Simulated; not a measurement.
# Fe: relaxing cell and atoms and elastic constants

The task, for Fe: 2 runs in a chain (relaxing cell and atoms and elastic constants).

Method: DFT PBE, scalar-relativistic, plane waves, PAW.

**Experimental background.**

The phase is α-iron, space group Im-3m, stable at ambient pressure up to 911 °C and ferromagnetic below its Curie point. Values from reference works are called compiled below; they set the scale and are not fine tests.

The lattice constant is 2.83873 ± 0.00010 Å at room temperature and 4.2 GPa, from Rietveld refinement of neutron diffraction [2]. The bcc iron had formed by decomposition of a deuteride and made up just under half of the sample by mass [2]. A calculation should be compared at that pressure, since the lattice constant is larger at ambient pressure. In a 44 nm epitaxial film on MgO(001), EXAFS gives a nearest-neighbour distance of 2.467 ± 0.004 Å, with a general statistical error of 0.01 Å for such distances [5]. This is slightly below the usual bulk distance at ambient pressure.

The compiled room-temperature elastic constants are C₁₁ = 237, C₁₂ = 141 and C₄₄ = 116 GPa [1]. Polycrystalline iron has a Young's modulus of 213 GPa and a shear modulus of 83 GPa [8], which call for an orientational average of the calculated constants.

The compiled cohesive energy is 4.28 eV per atom at 0 K, relative to neutral ground-state atoms [7]. The α–γ transition at 911 °C takes up 0.90 kJ/mol [12]. It starts from paramagnetic iron, as the Curie point is 770 °C [10], so it does not measure the energy difference between ferromagnetic bcc and fcc iron at zero kelvin.

The same neutron refinement gives a moment of 2.1 ± 1.1 μB per atom [2], too uncertain to test a calculation; the usual value is roughly 2.2 μB. The compiled hyperfine field, from ⁵⁷Fe Mössbauer spectroscopy at 298 K, has a magnitude of 33.04 ± 0.03 T [3]; its sign is negative. The compiled spin-wave stiffness is 281 meV Å², one of several literature values between 266 and 310 meV Å² listed there [11], and the anisotropy constant K₁ is 4.8 × 10⁴ J/m³ at room temperature [9].

Low-temperature calorimetry gives a compiled electronic specific heat coefficient of 5.0 mJ/(mol K²) and a Debye temperature of 464 K [6]. The former includes many-body enhancement and so exceeds what the bare band density of states gives.

Valence-band photoemission at normal emission from epitaxial Fe on ZnSe(001) shows overlapping structures 0.3 and 0.8 eV below the Fermi level, and a further peak at 2.6 eV that is clear above two monolayers [13]. Earlier work on bulk Fe(001), quoted there, places the majority-spin features near Γ at 0.7 and 2.3 eV, and assigns a feature at 0.3 eV to minority spin [13]. Angular integration and photon energy may account for part of the difference. These are peak positions, not exact band energies at Γ, and correlation narrows the measured d bands relative to Kohn–Sham bands.

For the pure metal, the Fe 2p₃/₂ binding energy and the L₃ absorption edge both lie at 707.2 ± 0.1 eV [4]. Both involve a core hole, so neither should be compared with a ground-state core eigenvalue.

Sources

[1] a printed reference work, on elastic constants and waves in cubic crystals
[2] "Hexagonal Close-packed Iron Hydride behind the Conventional Phase Diagram" (2019, doi:10.1038/s41598-019-48817-7)
[3] a printed reference work, on Moessbauer parameters of iron-bearing minerals
[4] "Chemical Interaction and Electronic Structure in a Compositionally Complex Alloy: a Case Study by means of X-ray Absorption and X-ray Photoelectron Spectroscopy" (2020, arXiv:2009.11398)
[5] "Crystal structure and local ordering in epitaxial Fe$_{100-x}$Ga$_x$/MgO(001) films" (2018, arXiv:1802.08740)
[6] a printed reference work, on low temperature specific heats of metals
[7] a printed reference work, on covalent crystals and cohesive energies of elements
[8] a printed reference work, on elastic moduli of polycrystals and temperature coefficients
[9] a printed reference work, on magnetic properties of transition metals for spintronics
[10] a printed reference work, on magnetic properties of alloys, antiferromagnets and ferromagnetic elements
[11] a printed reference work, on exchange stiffness and micromagnetic parameters of ferromagnets
[12] a printed reference work, on enthalpies of phase change and heat capacities
[13] "Interface bonding of a ferromagnetic/semiconductor junction : a photoemission study of Fe/ZnSe(001)" (2006, arXiv:cond-mat/0601710)

Compared below:

From “Pressure Induced Densification and Compression in a Reprocessed Borosilicate Glass”, 2018, pmc:5793612, for a bulk crystal of Fe: bulk modulus 166.4 GPa.

From a printed reference work, textbook, for a bulk crystal of Fe at 298 K: lattice constant a 2.866 Å.

How close the calculation comes is told below.

## Step 1: The system as given

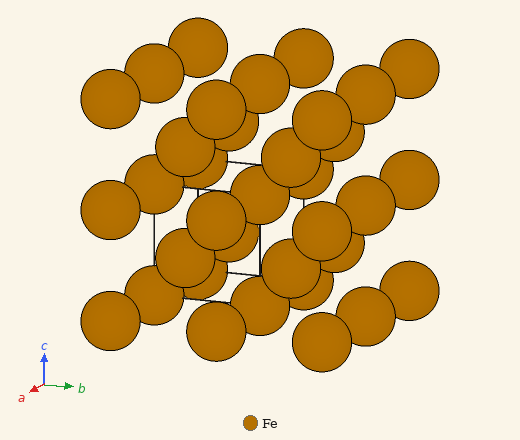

Start, viewed slightly off an axis; iron orange. 2×2×2 cells are drawn. Atoms on the faces are drawn again on the opposite ones. The cell drawn here is the conventional one.

Coordinates:

```cif
data_structure
_symmetry_space_group_name_H-M 'P 1'
_symmetry_Int_Tables_number 1
_cell_length_a 2.4509
_cell_length_b 2.4509
_cell_length_c 2.4509
_cell_angle_alpha 109.471
_cell_angle_beta 109.471
_cell_angle_gamma 109.471
_cell_volume 11.33
loop_
_atom_site_label
_atom_site_type_symbol
_atom_site_fract_x
_atom_site_fract_y
_atom_site_fract_z
_atom_site_occupancy
Fe1 Fe 0.00000 0.00000 0.00000 1
```

## Step 2: Relaxing cell and atoms: Fe, moments +

Input file input.yaml:

```yaml
crystal:
  lattice:
    - [-1.415, 1.415, 1.415]
    - [1.415, -1.415, 1.415]
    - [1.415, 1.415, -1.415]
  atoms:
    - { symbol: Fe, position: [0.0, 0.0, 0.0], spin: 2.2 }
magnetization:
  spin_polarized: true
scf:
  occupations: { method: gaussian, width: 0.1 }
output:
  forces: true
  stress: true
  eigenvalues: true
  populations: true
  write_density: true
  write_potential: true
  elf: true
  volumetric_format: npy
kpoints:
  mp_grid: { grid: [64, 64, 64] }
hamiltonian:
  xc: pbe
relax:
  f_tol: 0.003
  max_steps: 60
  cell: { stress_tol: 0.02 }
```

The run is started by

```
> dft run input.yaml --threads 8 --pin off --max-ram 24576MiB --backend cpu --events-out ev --progress --plain --runs-dir out
```

Log, cut to the lines that bear on the results:

```text
Warning: RAYON_NUM_THREADS=8 ignored (pool sized by the plan → 8); use --threads N
[...]
Pseudopotentials: kind: paw
Pseudopotential: Fe, paw, valence charge 16, recommended cutoff 420 eV (normal), Fe.paw
Functional definition: PBE
[...]
Crystal: 1 atoms, lattice volume = 11.333 Å³
Basis set: ecut = 420 eV, 225 PW (Γ), exchange–correlation on 36×36×36 points (8 copies of the dense FFT grid, shifted against one another)
Bands: 14, of which v1, the nominal top of the filled ones, is band 8 counted from 1 (7 counted from 0)
Symmetry: 48 space group operations
Space group: Im-3m (ITA 229), of the structure as read, at distance tolerance 2.2e-5 Å
Magnetic group: BNS 229.140 (UNI 1642), of the structure as read, at distance tolerance 2.2e-5 Å
k-points: 6273 of 262144
[...]
Starting moments: Σ|m| = 2.2 μB on 1 of 1 site
[...]
SCF iter   1: F=—  HF=-4480.570632 eV  |F-HF|=—  |Δ(HF+E_count)|=         —  Δρ=9.82e-2 (↑5.84e-2 ↓9.82e-2)  dr2=1.70e0  dr2_m=9.48e-2  M=2.068 μB ∫|m|=2.097 μB  β_m=0.30  ethr=3.10e-3  ⟨swp⟩=4.7  Hψ=841128  notcnv=0
[...]
relax step   1: F+E_penalty+E_count = -4480.48736530 eV  Δ(F+E_penalty+E_count) = +0.000e0 eV  max|allowed force component| = 0.000e0 eV/Å  Δτ_max = 0.0000 Å  P = +0.241 GPa  Ω = 11.333 Å³  (11 SCF iters, dr2 threshold 1.00e-7 eV, accepted)
[...]
SCF converged after 7 iterations
Magnetization: 2.1634 μB (9.0817 up, 6.9183 down)
Absolute magnetization: 2.2792 μB (∫|ρ↑−ρ↓|, with the PAW one-centre terms)
Spin contamination: 0.0367 ħ² per cell (⟨S²⟩ above its minimum at these occupations)
Per-site moments (μB) at R_I (Å): [(2.2101787233366834, 1.011387448297093)]
Free energy (F): -4480.487376 eV
[...]
E sigma→0 (E₀):  -4480.484923 eV
Entropy (-TS):   -0.004905 eV (-4.905 meV/atom)
Fermi energy:    18.576360 eV
[...]
--- Forces (eV/Å), atoms counted from 1 ---
  atom   1  Fe    -0.00000000    -0.00000000     0.00000000
[...]
--- Stress (GPa, compression-positive) ---
        0.002612      -0.000000      -0.000000
       -0.000000       0.002612       0.000000
       -0.000000       0.000000       0.002612
  P = ⅓ Tr σ = 0.0026 GPa (0.026 kbar)
--- Band table (eV; the first three rows and the last of 12546) ---
  k-point 0 ↑: bands = ["-69.5116", "-35.3040", "-35.3040", "-35.3040", "10.0268", "16.2687", "16.2687", "16.2687", "17.4843", "17.4843", "42.9372", "42.9372", "42.9372", "48.4171"]
[...]
--- Relaxed structure (3 steps of the walk, 3 accepted, 1 SCFs on fresh bases) ---
  F+E_penalty+E_count = -4480.48737583 eV   max|allowed force component| = 0.000e0 eV/Å   (the final SCF, on the basis selected at the relaxed cell)
  cell:  # Å, volume = 11.3464 Å³
    - [-1.4155753103741462, 1.4155753103741462, 1.4155753103741462]
    - [1.4155753103741462, -1.4155753103741462, 1.4155753103741462]
    - [1.4155753103741462, 1.4155753103741462, -1.4155753103741462]
  atoms:
    - { symbol: Fe, position: [0.0, 0.0, 0.0] }
--- Löwdin populations: 1 site ---
  site symbol       q [e]    m [muB]
     0     Fe     15.7792     2.2322
  spilling = 0.013797 (of n_electrons = 16.000000)
```

Run time: 1.9 min. Hardware: 8 threads of Intel Xeon Platinum 8488C (Sapphire Rapids), shared host; peak memory 2.6 GiB.

Relaxation path:

| step | energy from step 1 (eV/cell) | largest force component (eV/Å) | pressure (GPa) | volume (Å³) |
| --- | --- | --- | --- | --- |
| 1 | 0.0000 | 0.0000 | 0.24 | 11.33 |
| 2 | 0.0000 | 0.0000 | 0.10 | 11.34 |
| 3 | 0.0000 | 0.0000 | 0.00 | 11.35 |
| 4 | 0.0000 | 0.0000 | 0.00 | 11.35 |

Step 1 is the start. Step 4 repeats the geometry before it on a plane-wave basis chosen anew for that cell, so its energy need not be comparable with the rows above.

Lengths and angles in the start's conventional setting:

|  | before | after | change |
| --- | --- | --- | --- |
| a (Å) | 2.830 | 2.831 | 0.0 % |
| b (Å) | 2.830 | 2.831 | 0.0 % |
| c (Å) | 2.830 | 2.831 | 0.0 % |
| volume (Å³/atom) | 11.33 | 11.35 | +0.1 % |
| shortest distance (Å) | 2.451 | 2.452 | 0.0 % |
| space group (0.01 Å) | Im-3m | Im-3m | same |

The run keeps the 48 symmetry operations of the start, so it could not have lowered the symmetry.

Per atom:

| atom | moment in the atom's sphere (μB) | Löwdin electrons |
| --- | --- | --- |
| Fe1 | 2.21 | 15.78 |

The Löwdin counts miss 0.22 of the 16 electrons, which the atomic orbitals do not span, so they are no charges.

The maps below are laid out on this run's own conventional cell (a, b, c = 2.831, 2.831, 2.831 Å).

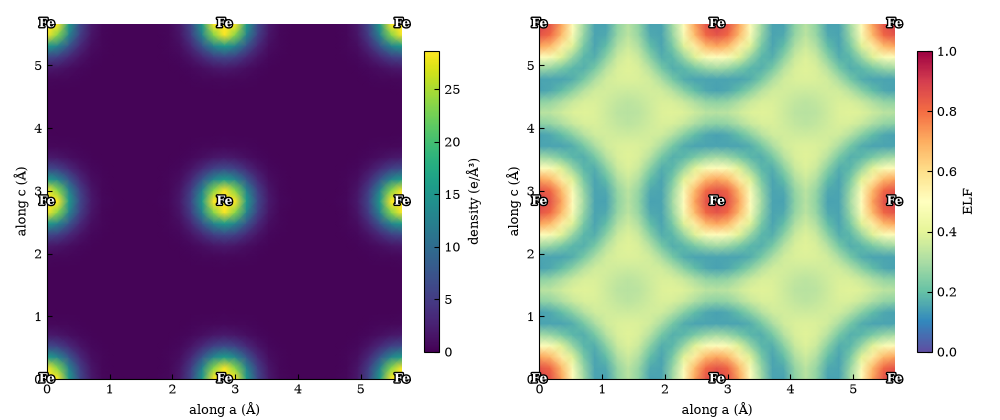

Density (left) and ELF (right) in a lattice plane of the grid's cell (edges 2.83 and 2.83 Å, at 0.000 of the third edge), which holds Fe. Only atoms in the plane are labelled; the density scale stops at 28.63 e/Å³. Both are smooth fields of the valence electrons: close to the nuclei they are not physical.

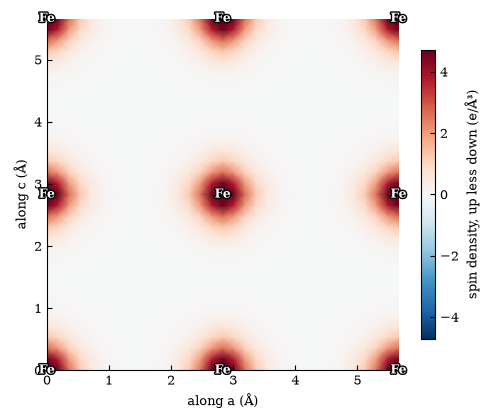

Spin density in a lattice plane of the grid's cell (edges 2.83 and 2.83 Å, at 0.000 of the third edge), which holds Fe.

(Part 1 of 2 ends here.)
